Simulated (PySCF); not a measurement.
# NO2 (nitrogen dioxide): levels of theory compared

We compute a comparison of 4 runs (U-r2SCAN/STO-6G, U-wB97X-V/STO-6G, UB3LYP/STO-6G, UPBE0/STO-6G) of NO2 (nitrogen dioxide). Input form: a Python script.

Program for the calculation: PySCF 2.14.0.

17 further runs of the same task are left out: 7 that didn't finish, 10 set aside as unsound or not needed.

**Experimental background.**

Nitrogen dioxide is a bent molecule. In the gas phase, a compiled structure gives an N–O bond length of 1.188 ± 0.005 Å and an O–N–O angle of 134.10 ± 0.25° [4].

Its compiled enthalpy of formation from the elements, for the ideal gas at 0 K, is 8.59 ± 0.2 kcal/mol [1]. At 298 K, reference works give 34.23 ± 0.5 kJ/mol [2] and 7.93 kcal/mol [3]. The second of these is about 33 kJ/mol, so the two differ by roughly 1 kJ/mol, more than the uncertainty attached to the first. The molar heat capacity of the gas at constant volume is listed as 6.9 cal/(mol K) at room temperature [8].

The first adiabatic ionisation energy is 9.586 ± 0.002 eV [6] and the electron affinity 2.273 eV [7], both compiled values. The gas-phase proton affinity is tabulated as 591.0 kJ/mol [5]. For the oxygen 1s level, a compilation of gas-phase photoelectron data gives a binding energy of 541.3 eV [11].

The permanent electric dipole moment is listed as 0.316 × 10⁻¹⁸ esu cm, and the mean polarisability volume as 30.2 × 10⁻²⁵ cm³ [9].

In the near infrared, the ν₁+3ν₃ combination band of the main isotopologue, ¹⁶O¹⁴N¹⁶O, is centred at 5984.7 cm⁻¹, a value quoted from earlier work [10]. The same band of ¹⁸O¹⁴N¹⁸O was first observed at 5854 cm⁻¹, with a Fourier-transform spectrometer coupled to an optical cavity that lengthens the absorption path [10]. That measurement was made at room temperature on a gas mixture at a total pressure of 8.2 mbar, prepared by oxygen exchange between NO₂ and H₂¹⁸O [10]. Replacing both oxygen atoms thus lowers the band centre by about 131 cm⁻¹. Because of anharmonicity, both centres lie below the corresponding sums of harmonic wavenumbers.

Sources

[1] a printed reference work, on enthalpies of formation of small gas molecules
[2] a printed reference work, on thermodynamic properties of minerals and nitrogen compounds
[3] a printed reference work, on thermochemical properties of nickel, niobium and nitrogen compounds
[4] a printed reference work, on bond lengths and angles of inorganic molecules
[5] a printed reference work, on gas-phase proton affinities and ionisation energies
[6] a printed reference work, on ionisation energies of gas-phase atoms and small molecules
[7] a printed reference work, on electron affinities and ionization of atoms and molecules
[8] a printed reference work, on kinetic theory and specific heats of gases
[9] a printed reference work, on physical properties of adsorbate gases and vapors
[10] "Experimental observation of the ν1+3ν3 combination bands of 16O14N18O and 18O14N18O in the near infrared spectral region" (2024, doi:10.1016/j.heliyon.2024.e24853)
[11] a printed reference work, on core-level binding energies from photoelectron spectroscopy

The runs below aren't set against these values.

### 1 Starting point

NO2: 3 atoms, total charge 0, spin state doublet. SMILES: `[O]N=O`. The N2–O3 distance was set to 2.602 Å, away from the relaxed value. At this shape a bond of the SMILES string is far longer than usual.

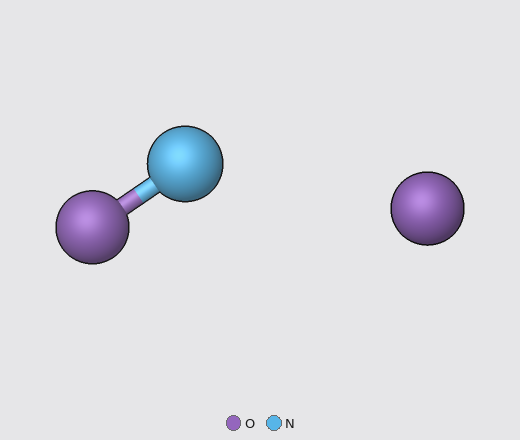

The structure, seen from a chosen angle (oxygen purple, nitrogen blue).

### 2 The energy at U-r2SCAN/STO-6G (run 1)

File geometry.xyz:

```xyz
3

O     -0.175638    -2.402703    -0.348777
N     -0.650868    -1.329623    -0.495287
O      0.055690     1.091300     0.145270
```

File calc.py:

```python
from pyscf import gto, dft

molecule = gto.M(
    atom='geometry.xyz',
    verbose=3,
    charge=0,
    basis='sto-6g',
    max_memory=1860,
    spin=1,
)

mf = dft.UKS(molecule, xc='r2scan')
mf.conv_tol = 1e-10
mf.grids.level = 5
mf.kernel()
if not mf.converged:
    mf = mf.newton().run(mf.mo_coeff, mf.mo_occ)

etot = mf.e_tot
print('E(%s) = %.9f' % ('R2SCAN', etot))
```

Launch:

```
$ OMP_NUM_THREADS=1 python calc.py
```

Log:

```text
WARN: HOMO -0.168206401030504 >= LUMO -0.17560944261402

WARN: HOMO -0.156342564384826 >= LUMO -0.170293069061687

WARN: HOMO 0.356953235367115 >= LUMO 0.344417363357666

SCF not converged.
SCF energy = -203.667871859702 after 50 cycles  <S^2> = 2.6475588  2S+1 = 3.4044434

WARN: HOMO 0.0506717625511951 >= LUMO 0.00358231222638394

converged SCF energy = -204.084176943158  <S^2> = 1.7104673  2S+1 = 2.8003338
E(R2SCAN) = -204.084176943
```

It took 49 s on 1 thread of Arm Neoverse V1, shared host; peak memory 0.4 GiB.

### 3 The energy at U-wB97X-V/STO-6G (run 2)

Changes to geometry.xyz since step 2:

```diff
@@ -1,3 +1,3 @@
 3
-
+NO2
 O     -0.175638    -2.402703    -0.348777
```

File input.py:

```python
from pyscf import gto, dft

system = gto.Mole()
system.atom = 'geometry.xyz'
system.verbose = 4
system.max_memory = 1860
system.spin = 1
system.basis = 'sto-6g'
system.build()

myscf = dft.UKS(system)
myscf.xc = 'wb97x-v'
myscf.conv_tol = 1e-10
myscf.nlcgrids.level = 1
myscf.grids.level = 5
myscf.kernel()
if not myscf.converged:
    myscf = myscf.newton().run(myscf.mo_coeff, myscf.mo_occ)

energy = myscf.e_tot
print('Final energy', energy)
```

Launch:

```
$ OMP_NUM_THREADS=1 python input.py
```

Log:

```text
PySCF version 2.14.0

[INPUT] num. atoms = 3
[INPUT] num. electrons = 23
[INPUT] charge = 0
[INPUT] spin (= nelec alpha-beta = 2S) = 1
[INPUT] symmetry False subgroup None
[INPUT] Mole.unit = angstrom
[INPUT] Symbol           X                Y                Z      unit          X                Y                Z       unit  Magmom
[INPUT]  1 O     -0.175638000000  -2.402703000000  -0.348777000000 AA   -0.331907717066  -4.540450628671  -0.659093008547 Bohr   0.0
[INPUT]  2 N     -0.650868000000  -1.329623000000  -0.495287000000 AA   -1.229962263243  -2.512623318923  -0.935956783057 Bohr   0.0
[INPUT]  3 O      0.055690000000   1.091300000000   0.145270000000 AA    0.105238847877   2.062258119738   0.274520514116 Bohr   0.0

[... 130 lines left out ...]
SCF not converged.
SCF energy = -204.026384650104 after 50 cycles  <S^2> = 1.7107109  2S+1 = 2.8005078
[... 63 lines left out ...]
WARN: NLC contribution in gen_response is NOT included

macro= 0  E= -204.026384656814  delta_E= -6.71051e-09  |g|= 7.29051e-06  1 KF 6 JK

WARN: NLC contribution in gen_response is NOT included

macro= 1  E= -204.026384660735  delta_E= -3.92049e-09  |g|= 5.08864e-05  1 KF 9 JK

WARN: NLC contribution in gen_response is NOT included

macro= 2  E= -204.026384660734  delta_E= 1.13687e-13  |g|= 2.84243e-06  1 KF 2 JK
Canonicalize SCF orbitals
macro X = 3  E=-204.026384660734  |g|= 2.84243e-06  total 4 KF 21 JK
converged SCF energy = -204.026384660734  <S^2> = 1.7107095  2S+1 = 2.8005067
Final energy -204.02638466073444
```

It took 61 s on 1 thread of Arm Neoverse V1, shared host; peak memory 0.35 GiB.

### 4 The energy at UB3LYP/STO-6G (run 3)

File input.py:

```python
from pyscf import gto, dft

molecule = gto.M(
    atom='''
O     -0.331908    -4.540451    -0.659093
N     -1.229962    -2.512623    -0.935957
O      0.105239     2.062258     0.274521
''',
    basis='sto-6g',
    verbose=3,
    max_memory=1860,
    spin=1,
    unit='bohr',
)

ks = dft.UKS(molecule, xc='b3lyp')
ks.grids.level = 5
ks.conv_tol = 1e-10
ks.kernel()
if not ks.converged:
    ks = ks.newton().run(ks.mo_coeff, ks.mo_occ)

energy = ks.e_tot
print(f'total energy: {energy:.8f} hartree')
```

Launch:

```
$ OMP_NUM_THREADS=1 python input.py
```

Log:

```text
WARN: HOMO -0.273212988388835 >= LUMO -0.273212988388834

converged SCF energy = -204.130839015325  <S^2> = 1.7194528  2S+1 = 2.8067439
total energy: -204.13083902 hartree
```

It took 12 s on 1 thread of Arm Neoverse V1, shared host; peak memory 0.18 GiB.

### 5 The energy at UPBE0/STO-6G (run 4)

File job.py:

```python
from pyscf import gto, dft

mol = gto.Mole()
mol.atom = 'O -0.175638 -2.402703 -0.348777; N -0.650868 -1.329623 -0.495287; O 0.055690 1.091300 0.145270'
mol.spin = 1
mol.basis = 'sto-6g'
mol.max_memory = 1860
mol.verbose = 3
mol.charge = 0
mol.build()

calc0 = dft.UKS(mol)
calc0.xc = 'pbe0'
calc0.grids.level = 5
calc0.conv_tol = 1e-10
calc0.kernel()
if not calc0.converged:
    calc0 = calc0.newton().run(calc0.mo_coeff, calc0.mo_occ)

e_final = calc0.e_tot
print('E = %.10f Eh' % e_final)
```

Launch:

```
$ OMP_NUM_THREADS=1 python job.py
```

Log:

```text
converged SCF energy = -203.953027236253  <S^2> = 1.7276237  2S+1 = 2.8125602
E = -203.9530272363 Eh
```

It took 10 s on 1 thread of Arm Neoverse V1, shared host; peak memory 0.18 GiB.

### 6 The series

```
run             level  nlc grid  energy (Eh)  dipole moment (D)  HOMO energy (eV)  LUMO energy (eV)  wall time
  1   U-r2SCAN/STO-6G         –  -204.084177               0.44             -2.13             -1.54       49 s
  2  U-wB97X-V/STO-6G         1  -204.026385               0.26             -4.13              0.84       61 s
  3     UB3LYP/STO-6G         –  -204.130839               0.51             -3.46             -0.50       12 s
  4      UPBE0/STO-6G         –  -203.953027               0.46             -3.86             -0.16       10 s
```

### 7 Outcome

| quantity | value |
| --- | --- |
| run 4: total energy | -203.95303 Eh |
| run 4: dipole moment | 0.46 D |
| run 4: HOMO energy (highest over α and β) | -3.86 eV |
| run 4: LUMO energy (lowest over α and β) | -0.16 eV |
| run 4: ⟨S²⟩ | 1.728 |

In words: The dipole moment (its size) runs from 0.26 D (U-wB97X-V/STO-6G) to 0.51 D (UB3LYP/STO-6G). Totals of different functionals can't be ranked against each other. In runs 1, 2, 3, 4 the basis is minimal, so the values are rough. Spin contamination of the reference: run 4 ⟨S²⟩ = 1.73, run 3 ⟨S²⟩ = 1.72, run 2 ⟨S²⟩ = 1.71, run 1 ⟨S²⟩ = 1.71. Where it is this large, the reference is a mixture of spin states, and values that rest on it are in doubt. All runs together took 2.2 min, the longest 61 s.
